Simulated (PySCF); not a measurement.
# CH2F2 (difluoromethane) at r2SCAN/STO-3G

Aim: the vertical singlet–triplet gap of CH2F2 (difluoromethane) at r2SCAN/STO-3G, from 2 runs. The job is set up through a Python script.

The results are computed with PySCF 2.14.0.

9 further runs of the same task are left out: 3 that didn't finish, 6 set aside as unsound or not needed.

**What is known from experiment.**

Difluoromethane is a near-prolate asymmetric top, and its rotational constants are A = 1.639, B = 0.354 and C = 0.309 cm⁻¹ [4]. Compiled values of the gas-phase electric dipole moment are 1.97 D [8], 1.978 D [9] and 6.54 × 10⁻³⁰ C m [7]; the last is an older value and, once converted, slightly below the other two.

Three ground-state vibrational wavenumbers come from an older compilation: 1508 cm⁻¹ for the CH₂ deformation ν₂, 1079 cm⁻¹ for the C–F stretch ν₃ and 532 cm⁻¹ for the CF₂ deformation ν₄ [12]. The ν₃ value is unusual, since this fundamental is normally placed near 1110 cm⁻¹.

The standard enthalpy of formation of the gas is given as −452.2 kJ/mol [5] and −452.3 kJ/mol [6]. An older compiled value, −106.3 kcal/mol [2], is less negative by about 7 kJ/mol. The atomization enthalpy of 420.1 kcal/mol [2] probably rests on that older value and would then be slightly too low. A static calculation leaves out the zero-point energy, roughly 20 kcal/mol, and so gives a larger atomization energy than the measured enthalpy.

The first ionisation energy is 12.71 eV [10]. Dissociative photoionization to CHF₂⁺ and a hydrogen atom has a 0 K onset of 13.060 ± 0.015 eV [1]. The C 1s binding energy, from X-ray photoelectron spectroscopy of the gas, is 296.4 ± 0.2 eV [3].

In the vacuum-ultraviolet absorption spectrum, the first band is centred on 9.28 eV, a value quoted from earlier work that compared absorption with fluorescence [11]. The second band, recorded with synchrotron radiation on commercial gas at room temperature, is most intense at 10.285 eV, above its apparent onset; it is assigned to a Rydberg state with n = 3, whereas the first band is described as largely valence in character [11]. In a reanalysed earlier spectrum, a peak at 11.732 eV is assigned, with the help of a calculation, to the 3¹B₁ valence state, which accounts for some of the peaks in the third band but not for its whole range [11]. The most intense band of the spectrum, also from earlier data, is about 2 eV wide with a broad maximum near 15.7 eV; it overlaps the band before it and is held to contain both valence and Rydberg states, so the maximum is not the energy of a single transition [11].

Sources

[1] a printed reference work, on dissociative photoionization thermochemistry of fluorinated ethenes
[2] a printed reference work, on atomization energies and formation heats of organic molecules
[3] a printed reference work, on core-level binding energies of small gas molecules
[4] a printed reference work, on rotational constants, vibrational frequencies and rotation barriers of molecules
[5] a printed reference work, on standard thermodynamic properties of carbon compounds
[6] a printed reference work, on standard thermodynamic properties of chemical substances
[7] a printed reference work, on molecular polarisabilities and hyperpolarisabilities of small molecules
[8] a printed reference work, on gas-phase electric dipole moments of small molecules
[9] a printed reference work, on electric dipole moments of small molecules
[10] a printed reference work, on gas-phase proton affinities and ionisation energies
[11] "The valence and Rydberg states of difluoromethane: A combined experimental vacuum ultraviolet spectrum absorption and theoretical study by ab initio configuration interaction and density functional computations" (2023, arXiv:2307.13354)
[12] a printed reference work, on photoelectron spectra of fluoromethanes and halogenated ethane

The runs below aren't set against these values.

## Step 1: Starting point

The species is CH2F2 (5 atoms), meant as a singlet with charge 0. As SMILES, `FCF`. Geometry: relaxed at PBE0-D4/def2-TZVP.

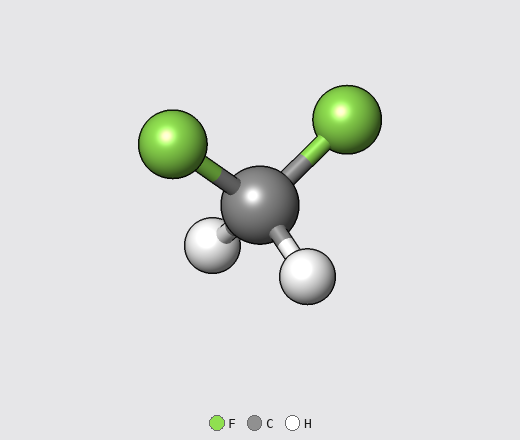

Viewed from a chosen angle; fluorine green, carbon grey, hydrogen white.

## Step 2: The energy at r2SCAN/STO-3G

The input, input.py:

```python
# FCF
from pyscf import gto, dft

mol = gto.Mole()
mol.atom = '''
F     -1.073300     0.191200     0.698300
C      0.010100    -0.016900    -0.082300
F      1.090500    -0.179200     0.713200
H     -0.142700    -0.932900    -0.659500
H      0.165300     0.864200    -0.711100
'''
mol.max_memory = 1860
mol.verbose = 3
mol.basis = 'sto-3g'
mol.spin = 0
mol.build()

mf = dft.RKS(mol, xc='r2scan')
mf.grids.level = 5
mf.conv_tol = 1e-10
mf.kernel()
if not mf.converged:
    mf = mf.newton().run(mf.mo_coeff, mf.mo_occ)

etot = mf.e_tot
print('E = %.10f Eh' % etot)
```

Command:

```
OMP_NUM_THREADS=1 python input.py
```

Output:

```text
converged SCF energy = -235.516630432546
E = -235.5166304325 Eh
```

Wall time 3.3 s (1 thread of Arm Neoverse V1, shared host); peak memory 0.19 GiB.

## Step 3: The triplet at the same level

The input, run.py:

```python
from pyscf import gto, dft

mol = gto.M(
    atom='''
F     -2.028243     0.361316     1.319596
C      0.019086    -0.031936    -0.155524
F      2.060746    -0.338639     1.347753
H     -0.269664    -1.762926    -1.246274
H      0.312372     1.633101    -1.343784
''',
    spin=2,
    unit='bohr',
    basis='sto-3g',
    charge=0,
    max_memory=1860,
    verbose=4,
)

mf = dft.UKS(mol, xc='r2scan')
mf.conv_tol = 1e-10
mf.grids.level = 5
mf.kernel()
if not mf.converged:
    mf = mf.newton().run(mf.mo_coeff, mf.mo_occ)

e_tot = mf.e_tot
print(f'total energy: {e_tot:.8f} hartree')
```

Command:

```
OMP_NUM_THREADS=1 python run.py
```

Output:

```text
PySCF version 2.14.0

[... 63 lines left out ...]
[... the frontier-level lines of each cycle are left out ...]
[... 11 lines left out ...]
[... 11 lines left out ...]
[... 11 lines left out ...]
[... 11 lines left out ...]
[... 5 lines left out ...]

cycle= 11 E= -235.096771392687  delta_E= 1.1e-08  |g|= 1.85e-05  |ddm|= 0.00148


cycle= 12 E= -235.096771375337  delta_E= 1.73e-08  |g|= 2.27e-06  |ddm|= 0.00494


cycle= 13 E= -235.096771375251  delta_E= 8.66e-11  |g|= 4.83e-07  |ddm|= 0.000267


Extra cycle  E= -235.096771375251  delta_E= 1.14e-13  |g|= 1.62e-06  |ddm|= 1.02e-05
converged SCF energy = -235.096771375251  <S^2> = 2.0017368  2S+1 = 3.0011576
total energy: -235.09677138 hartree
```

It took 8.1 s on 1 thread of Arm Neoverse V1, shared host; peak memory 0.21 GiB.

## Step 4: Results

At r2SCAN/STO-3G:

| quantity | value |
| --- | --- |
| singlet: total energy | -235.51663 Eh |
| singlet: dipole moment | 0.89 D |
| singlet: HOMO energy | -3.66 eV |
| singlet: LUMO energy | 8.35 eV |
| singlet: HOMO–LUMO gap | 12.01 eV |
| triplet: total energy | -235.09677 Eh |
| triplet: dipole moment | 0.04 D |
| triplet: ⟨S²⟩ | 2.002 |
| vertical energy of the triplet above the singlet | 11.425 eV |

In words: At this shape the triplet lies 11.42 eV (263 kcal/mol) above the singlet. In a minimal basis such a difference can be off by several eV, whatever the method. Mulliken charges (triplet) run from -0.13 on C2 to +0.08 on H4; they depend strongly on the basis.
